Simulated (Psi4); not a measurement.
# HNO2 (nitrous acid): B2PLYP/def2-TZVP (density fitting for correlation)

Aim: the vertical singlet–triplet gap of HNO2 (nitrous acid) at B2PLYP/def2-TZVP (density fitting for correlation), from 2 runs. 

The results are computed with Psi4 1.11.

2 further runs of the same task are left out: 2 set aside as unsound or not needed.

**What is known from experiment.**

Nitrous acid has planar trans and cis conformers, which need separate calculations. For the ideal gas at 0 K, a reference work gives formation enthalpies from the elements of $-17.37 \pm 0.32$ kcal/mol (trans) and $-16.85 \pm 0.32$ kcal/mol (cis) [1]. Another compilation gives $-78.66$ and $-76.57$ kJ/mol, respectively, for the gas [2]; these fit room temperature rather than 0 K, since the thermal shift makes the formation enthalpy more negative by roughly 6 kJ/mol. Both place trans lower, by $0.52$ kcal/mol [1] and $2.09$ kJ/mol [2]. Zero-point energy makes the 0 K formation enthalpies less negative than static reaction energies, by roughly 5 kcal/mol. The total dipole moment of the gas-phase cis conformer is compiled as $1.423$ D [4].

Infrared spectra were taken at 11 K in solid argon, on material sublimed from electron-irradiated ice and redeposited with the argon; both conformers were identified by comparison with literature band positions [3]. The trans lines include the O–H stretch at $3568.4$ cm$^{-1}$, the N=O stretch at $1688.1$ cm$^{-1}$ and, as the lower member of a close pair, the N–O–H bend at $1263.8$ cm$^{-1}$ [3]. For cis, the N=O stretch lies at $1632.8$ cm$^{-1}$ and the N–O stretch at $850.2$ cm$^{-1}$ [3]. These are anharmonic fundamentals of a molecule held in a matrix. A harmonic calculation should place the O–H stretch higher, by roughly 200 cm$^{-1}$, mostly through anharmonicity, with a smaller contribution from the lowering of this mode by argon.

Sources

[1] a printed reference work, on enthalpies of formation of small gas molecules
[2] a printed reference work, on thermochemical data and chemical exergy of inorganic compounds
[3] "VIZSLA -- Versatile Ice Zigzag Sublimation Setup for Laboratory Astrochemistry" (2021, arXiv:2107.00445)
[4] a printed reference work, on electric dipole moments of small molecules

This is context; the session makes no direct comparison.

**1. The molecule**

HNO2: 4 atoms, total charge 0, spin state singlet. SMILES: `O=NO`. The shape is that of a PBE0-D4/def2-TZVP optimisation.

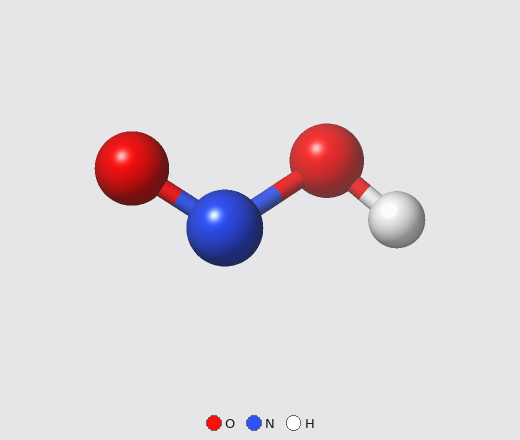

The structure, seen from a chosen angle (oxygen red, nitrogen blue, hydrogen white).

**2. The energy at B2PLYP/def2-TZVP (density fitting for correlation)**

The input, calc.dat:

```
memory 2.2 GB

molecule {
  O      0.413650     0.047230     1.437260
  N      0.320150    -0.419400     0.377370
  O     -0.362650     0.434660    -0.492650
  H     -0.371140    -0.062490    -1.321980
  units angstrom
  symmetry c1
  no_reorient
  no_com
}

set basis def2-TZVP
set puream true
set e_convergence 1e-09
set d_convergence 1e-08
set scf_type pk
set dft_radial_points 99
set dft_spherical_points 590
set num_frozen_docc 3

result, w = energy("b2plyp", return_wfn=True)
```

The run is started by

```bash
psi4 -n 1 calc.dat calc.out
```

calc.out:

```text
[...]
  Running in c1 symmetry.
[...]
  Nuclear repulsion =   70.553867106049779
[...]
  Multiplicity = 1
[...]
  Nalpha       = 12
  Nbeta        = 12
[...]
    Number of basis functions: 99
[...]
   @RKS iter   1:  -205.34373344258790   -4.26914e-01   5.35095e-03 ADIIS/DIIS
[...]
   @RKS iter  11:  -205.43791780088875   -2.98712e-11   7.78555e-09 DIIS
[...]
    Orbital Energies [Eh]
    ---------------------
    Doubly Occupied:
       1A    -19.816881     2A    -19.804962     3A    -15.045135
       4A     -1.401460     5A     -1.215089     6A     -0.800219
       7A     -0.671099     8A     -0.611872     9A     -0.593476
      10A     -0.509683    11A     -0.432561    12A     -0.359200
[...]
  @RKS Final Energy:  -205.43791780088875
   => Energetics <=
    Nuclear Repulsion Energy =             70.5538671060497791
    One-Electron Energy =                -421.0708014999835882
    Two-Electron Energy =                 156.7388766811313303
    DFT Exchange-Correlation Energy =     -11.6598600880862797
    Empirical Dispersion Energy =           0.0000000000000000
    VV10 Nonlocal Energy =                  0.0000000000000000
    Total Energy =                       -205.4379178008887550
[...]
 Multipole Moments:
 ------------------------------------------------------------------------------------
     Multipole            Electronic (a.u.)      Nuclear  (a.u.)        Total (a.u.)
 ------------------------------------------------------------------------------------
 L = 1.  Multiply by 2.5417464519 to convert [e a0] to [Debye]
 Dipole X            :         -4.3850908            4.3046260           -0.0804648
 Dipole Y            :         -1.9653543            1.6191740           -0.3461802
 Dipole Z            :        -17.5969433           16.7741351           -0.8228082
 Magnitude           :                                                    0.8962860
[...]
```

Run time: 12 s. Hardware: 1 thread of Intel Xeon Platinum 8259CL at 2.50GHz (Skylake/Cascade Lake), shared host; peak memory 0.95 GiB.

**3. The triplet, same level**

The input, job.py:

```python
import psi4

psi4.set_memory('2200 MB')
psi4.set_num_threads(1)
psi4.core.set_output_file('psi4.out', False)

m = psi4.geometry("""
0 3
O      0.413650     0.047230     1.437260
N      0.320150    -0.419400     0.377370
O     -0.362650     0.434660    -0.492650
H     -0.371140    -0.062490    -1.321980
units angstrom
symmetry c1
no_reorient
no_com
""")

psi4.set_options({
    'reference': 'uks',
    'puream': True,
    'e_convergence': 1e-09,
    'd_convergence': 1e-08,
    'scf_type': 'pk',
    'dft_radial_points': 99,
    'dft_spherical_points': 590,
    'num_frozen_docc': 3,
    'maxiter': 100,
})

e_tot = psi4.energy("b2plyp/def2-TZVP")
print(f'b2plyp/def2-TZVP energy: {e_tot:.10f} Eh')
```

The run is started by

```bash
python job.py
```

psi4.out:

```text
[...]
  Running in c1 symmetry.
[...]
  Nuclear repulsion =   70.553867106049779
[...]
  Multiplicity = 3
[...]
  Nalpha       = 13
  Nbeta        = 11
[...]
    Number of basis functions: 99
[...]
   @UKS iter   1:  -205.27989158740257   -3.63072e-01   4.59589e-03 ADIIS/DIIS
[...]
   @UKS iter  16:  -205.36065037285368   -5.25802e-12   6.48696e-09 DIIS
[...]
   @S^2 Observed:                2.021642930E+00
[...]
    Orbital Energies [Eh]
    ---------------------
    Alpha Occupied:
       1A    -19.835674     2A    -19.820815     3A    -14.985280
       4A     -1.415300     5A     -1.234040     6A     -0.832218
       7A     -0.693736     8A     -0.650149     9A     -0.628802
      10A     -0.535822    11A     -0.477618    12A     -0.410530
      13A     -0.277583
    Alpha Virtual:
      14A      0.062503    15A      0.193219    16A      0.252132
      17A      0.346139    18A      0.366987    19A      0.385484
      20A      0.424623    21A      0.467927    22A      0.477686
      23A      0.509482    24A      0.531462    25A      0.572412
[...]
  @UKS Final Energy:  -205.36065037285368
   => Energetics <=
    Nuclear Repulsion Energy =             70.5538671060497791
    One-Electron Energy =                -421.1479459422051832
    Two-Electron Energy =                 156.9177415301393239
    DFT Exchange-Correlation Energy =     -11.6843130668375927
    Empirical Dispersion Energy =           0.0000000000000000
    VV10 Nonlocal Energy =                  0.0000000000000000
    Total Energy =                       -205.3606503728536836
[...]
 Multipole Moments:
 ------------------------------------------------------------------------------------
     Multipole            Electronic (a.u.)      Nuclear  (a.u.)        Total (a.u.)
 ------------------------------------------------------------------------------------
 L = 1.  Multiply by 2.5417464519 to convert [e a0] to [Debye]
 Dipole X            :         -4.4176735            4.3046260           -0.1130475
 Dipole Y            :         -1.9119383            1.6191740           -0.2927643
 Dipole Z            :        -17.6180496           16.7741351           -0.8439146
 Magnitude           :                                                    0.9003791
[...]
```

On the terminal:

```text
b2plyp/def2-TZVP energy: -205.5655594434 Eh
```

Wall time 23 s (1 thread of Intel Xeon Platinum 8259CL at 2.50GHz (Skylake/Cascade Lake), shared host); peak memory 0.95 GiB.

**4. What came out**

Level: B2PLYP/def2-TZVP (density fitting for correlation), 3 core orbitals frozen.

```
                                                         quantity          value
                                            singlet: total energy  -205.66202 Eh
                       singlet: HOMO energy (SCF part's orbitals)       -9.77 eV
                       singlet: LUMO energy (SCF part's orbitals)       -0.38 eV
                     singlet: HOMO–LUMO gap (SCF part's orbitals)        9.40 eV
                                            triplet: total energy  -205.56556 Eh
triplet: HOMO energy (SCF part's orbitals) (highest over α and β)       -7.55 eV
 triplet: LUMO energy (SCF part's orbitals) (lowest over α and β)       -2.47 eV
                                                    triplet: ⟨S²⟩          2.022
                 vertical energy of the triplet above the singlet       2.625 eV
```

What this shows: At this shape the triplet lies 2.62 eV (253 kJ/mol) above the singlet.
